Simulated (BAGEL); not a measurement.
# CH4S (SMILES CS) at HF/3-21G (density fitting with qzvpp-jkfit)

What is the vertical singlet–triplet gap of CH4S at HF/3-21G (density fitting with qzvpp-jkfit)? 

Program for the calculation: BAGEL 1.2.2.

**What is known from experiment.**

The best-established values are the rotational constants of the main isotopologue, CH₃³²SH, from a global fit to the torsional states vₜ = 0, 1 and 2: A = 3.4279249 ± 0.0000017, B = 0.4320294 ± 0.0000032 and C = 0.4132203 ± 0.0000021 cm⁻¹ [1]. The work includes millimetre and submillimetre spectra of the gas, taken at room temperature and 20–40 µbar [1]. The constants belong to the rho-axis system, so calculated principal-axis values of A and B must be transformed before comparison; C is unaffected by that rotation.

The same fit gives the threefold term of the methyl torsional barrier as V₃ = 441.69136 ± 0.00024 cm⁻¹, and an earlier fit printed beside it is lower by about 0.25 cm⁻¹ [1]. A compiled value is 443.029 ± 0.07 cm⁻¹ [2]. These differences exceed the fitting errors, perhaps because V₃ depends on the other terms in the torsional model.

Reference works give a first ionisation potential of 9.440 ± 0.005 eV [3], a proton affinity of 773.4 kJ/mol [6] and a total dipole moment of 1.52 D [7]. The standard enthalpy of formation of the gas is listed as −22.34 [4] and −22.3 kJ/mol [5], which agree within rounding. Relative to a static calculation, zero-point motion lowers the proton affinity by roughly 20 kJ/mol and normally leaves B and C slightly below their equilibrium values.

The compiled bond lengths are old microwave results: C–S 1.8170 ± 0.0002 Å and S–H 1.3298 ± 0.004 Å [9]. The narrow C–S uncertainty does not cover the difference between effective and equilibrium structures. The C–H length of 1.1045 ± 0.002 Å [9] is doubtful, being longer than is usual for a methyl C–H bond. Also doubtful for the free molecule is the methyl proton shift of 2.00 ppm [8], since such shifts are commonly tabulated for solutions.

Sources

[1] "Rotational spectroscopy of methyl mercaptan CH$_3$$^{32}$SH at millimeter and submillimeter wavelengths" (2019, arXiv:1908.07790)
[2] a printed reference work, on internal rotation barriers of small gas-phase molecules
[3] a printed reference work, on ionization potentials of molecular species
[4] a printed reference work, on thermodynamic data of sulfur compounds
[5] a printed reference work, on standard thermodynamic properties of carbon compounds
[6] a printed reference work, on gas-phase proton affinities of small molecules
[7] a printed reference work, on selected electric dipole moments of small molecules
[8] a printed reference work, on organic acidities, proton shifts and infrared bands
[9] a printed reference work, on bond lengths and angles of small carbon compounds

This is context; the session makes no direct comparison.

**1. The system as given**

CH4S has 6 atoms, charge 0, and is taken as a singlet. As SMILES, `CS`. Geometry: relaxed at GFN2-xTB.

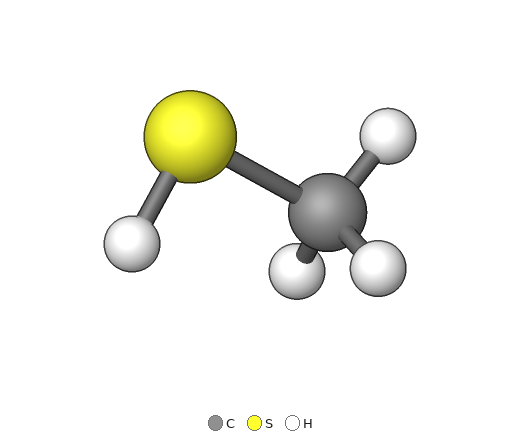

Viewed from a chosen angle; carbon grey, sulfur yellow, hydrogen white.

**2. The energy at HF/3-21G (density fitting with qzvpp-jkfit)**

Input file input.json:

```json
{ "bagel": [

{
  "title": "molecule",
  "basis": "3-21g",
  "df_basis": "qzvpp-jkfit",
  "angstrom": true,
  "geometry": [
    { "atom": "C", "xyz": [   -0.147600,   -0.292240,   -0.383640 ] },
    { "atom": "S", "xyz": [    0.566370,    0.045410,    1.257020 ] },
    { "atom": "H", "xyz": [   -1.177690,    0.050770,   -0.412920 ] },
    { "atom": "H", "xyz": [   -0.111630,   -1.368700,   -0.517730 ] },
    { "atom": "H", "xyz": [    0.446400,    0.196670,   -1.149940 ] },
    { "atom": "H", "xyz": [    0.424140,    1.368100,    1.207200 ] }
  ]
},
{
  "title": "hf"
},
{
  "title": "print",
  "file": "orbitals.molden",
  "orbitals": true
}

]}
```

The run is started by

```
$ BAGEL_NUM_THREADS=1 BAGEL input.json > input.out
```

Log:

```text
* using 1 threads per process

  ===============================================================
  ===============================================================

  *** Geometry ***

  { "atom" : "C", "xyz" : [     -0.278924,     -0.552254,     -0.724975 ] },
  { "atom" : "S", "xyz" : [      1.070284,      0.085812,      2.375424 ] },
  { "atom" : "H", "xyz" : [     -2.225512,      0.095941,     -0.780306 ] },
  { "atom" : "H", "xyz" : [     -0.210950,     -2.586468,     -0.978368 ] },
  { "atom" : "H", "xyz" : [      0.843574,      0.371652,     -2.173072 ] },
  { "atom" : "H", "xyz" : [      0.801508,      2.585334,      2.281277 ] },

  Number of auxiliary basis functions:      275

  Since a DF basis is specified, we compute 2- and 3-index integrals:
    o Being stored without compression. Storage requirement is 0.002 GB

  Number of basis functions:       30
  Number of electrons      :       26

    * METHOD: MOLECULE                             0.04

  *** RHF ***

  === Nuclear Repulsion ===
    56.4144824538

      * DIIS with orbital gradients will be used.

  === RHF iteration (3-21g) ===
      0       -435.49643086          0.01664173           0.01
      1       -435.52239295          0.00300400           0.00
      2       -435.52366818          0.00119203           0.00
      3       -435.52379423          0.00014967           0.00
      4       -435.52379885          0.00004473           0.00
      5       -435.52379939          0.00000976           0.00
      6       -435.52379941          0.00000166           0.00
      7       -435.52379941          0.00000022           0.00
      8       -435.52379941          0.00000005           0.00
      9       -435.52379941          0.00000002           0.00
     10       -435.52379941          0.00000000           0.00
    * SCF iteration converged.

    * Permanent dipole moment:
           (    0.325908,    -0.317433,     0.654922) a.u.

    * METHOD: HF                                   0.10

    * METHOD: PRINT                                0.00

  ===============================================================
```

Wall time 0.3 s (1 thread of Arm Neoverse V2, shared host).

**3. The triplet**

Input file calc.json:

```json
{ "bagel": [

{
  "title": "molecule",
  "basis": "3-21g",
  "df_basis": "qzvpp-jkfit",
  "angstrom": "true",
  "geometry": [
    { "atom": "C", "xyz": [   -0.147600,   -0.292240,   -0.383640 ] },
    { "atom": "S", "xyz": [    0.566370,    0.045410,    1.257020 ] },
    { "atom": "H", "xyz": [   -1.177690,    0.050770,   -0.412920 ] },
    { "atom": "H", "xyz": [   -0.111630,   -1.368700,   -0.517730 ] },
    { "atom": "H", "xyz": [    0.446400,    0.196670,   -1.149940 ] },
    { "atom": "H", "xyz": [    0.424140,    1.368100,    1.207200 ] }
  ]
},
{ "title": "uhf", "nopen": 2 },
{ "title": "print", "file": "orbitals.molden", "orbitals": "true" }

]}
```

The run is started by

```
$ BAGEL_NUM_THREADS=1 BAGEL calc.json > calc.out
```

Log:

```text
* using 1 threads per process

  ===============================================================
  ===============================================================

  *** Geometry ***

  { "atom" : "C", "xyz" : [     -0.278924,     -0.552254,     -0.724975 ] },
  { "atom" : "S", "xyz" : [      1.070284,      0.085812,      2.375424 ] },
  { "atom" : "H", "xyz" : [     -2.225512,      0.095941,     -0.780306 ] },
  { "atom" : "H", "xyz" : [     -0.210950,     -2.586468,     -0.978368 ] },
  { "atom" : "H", "xyz" : [      0.843574,      0.371652,     -2.173072 ] },
  { "atom" : "H", "xyz" : [      0.801508,      2.585334,      2.281277 ] },

  Number of auxiliary basis functions:      275

  Since a DF basis is specified, we compute 2- and 3-index integrals:
    o Being stored without compression. Storage requirement is 0.002 GB

  Number of basis functions:       30
  Number of electrons      :       26

    * METHOD: MOLECULE                             0.04

  *** Open-shell HF ***

  === Nuclear Repulsion ===
    56.4144824538

      * DIIS with orbital gradients will be used.

  === UHF iteration (3-21g) ===
      0       -435.24884313          0.03974202           0.01
      1       -435.29304626          0.01288104           0.01
      2       -435.30007823          0.00651339           0.01
      3       -435.30169804          0.00186629           0.01
      4       -435.30257571          0.00050085           0.01
      5       -435.30274877          0.00025951           0.01
      6       -435.30280923          0.00023266           0.01
      7       -435.30288924          0.00021714           0.01
      8       -435.30292947          0.00016916           0.01
      9       -435.30300998          0.00019035           0.01
     10       -435.30320712          0.00017446           0.01
     11       -435.30321986          0.00016376           0.01
     12       -435.30329400          0.00014955           0.01
     13       -435.30336792          0.00012460           0.01
     14       -435.30363517          0.00025078           0.01
     15       -435.30356007          0.00010470           0.01
     16       -435.30348535          0.00010666           0.01
     17       -435.30329049          0.00024790           0.01
     18       -435.30345487          0.00011622           0.01
     19       -435.30356227          0.00010791           0.01
     20       -435.30354147          0.00011308           0.01
     21       -435.30365002          0.00010952           0.01
     22       -435.30363464          0.00009858           0.01
     23       -435.30389160          0.00042984           0.01
     24       -435.30339156          0.00009753           0.01
     25       -435.30348891          0.00013795           0.01
     26       -435.30388837          0.00075806           0.01
     27       -435.30389370          0.00020980           0.01
     28       -435.30340285          0.00244558           0.01
     29       -435.30371978          0.00043849           0.01
     30       -435.30392420          0.00032151           0.01
     31       -435.30392924          0.00003091           0.01
     32       -435.30392944          0.00004331           0.01
     33       -435.30393065          0.00001816           0.01
     34       -435.30393072          0.00000116           0.01
     35       -435.30393073          0.00000019           0.01
     36       -435.30393073          0.00000006           0.01
     37       -435.30393073          0.00000002           0.01
     38       -435.30393073          0.00000001           0.01
     39       -435.30393073          0.00000001           0.01
    * SCF iteration converged.

    * S^2 (UHF) is 2.0138

    * Permanent dipole moment:
           (    0.250925,     0.190864,     0.591271) a.u.

    * METHOD: UHF                                  0.42

    * METHOD: PRINT                                0.00

  ===============================================================
```

Run time: 0.62 s. Hardware: 1 thread of Arm Neoverse V2, shared host.

**4. What came out**

Level: HF/3-21G (density fitting with qzvpp-jkfit).

| quantity | value |
| --- | --- |
| singlet: total energy | -435.52380 Eh |
| singlet: dipole moment | 2.03 D |
| singlet: HOMO energy | -9.85 eV |
| singlet: LUMO energy | 5.26 eV |
| singlet: HOMO–LUMO gap | 15.12 eV |
| triplet: total energy | -435.30393 Eh |
| triplet: dipole moment | 1.70 D |
| triplet: ⟨S²⟩ | 2.014 |
| vertical energy of the triplet above the singlet | 5.983 eV |

At this shape the triplet lies 5.98 eV (138 kcal/mol) above the singlet.
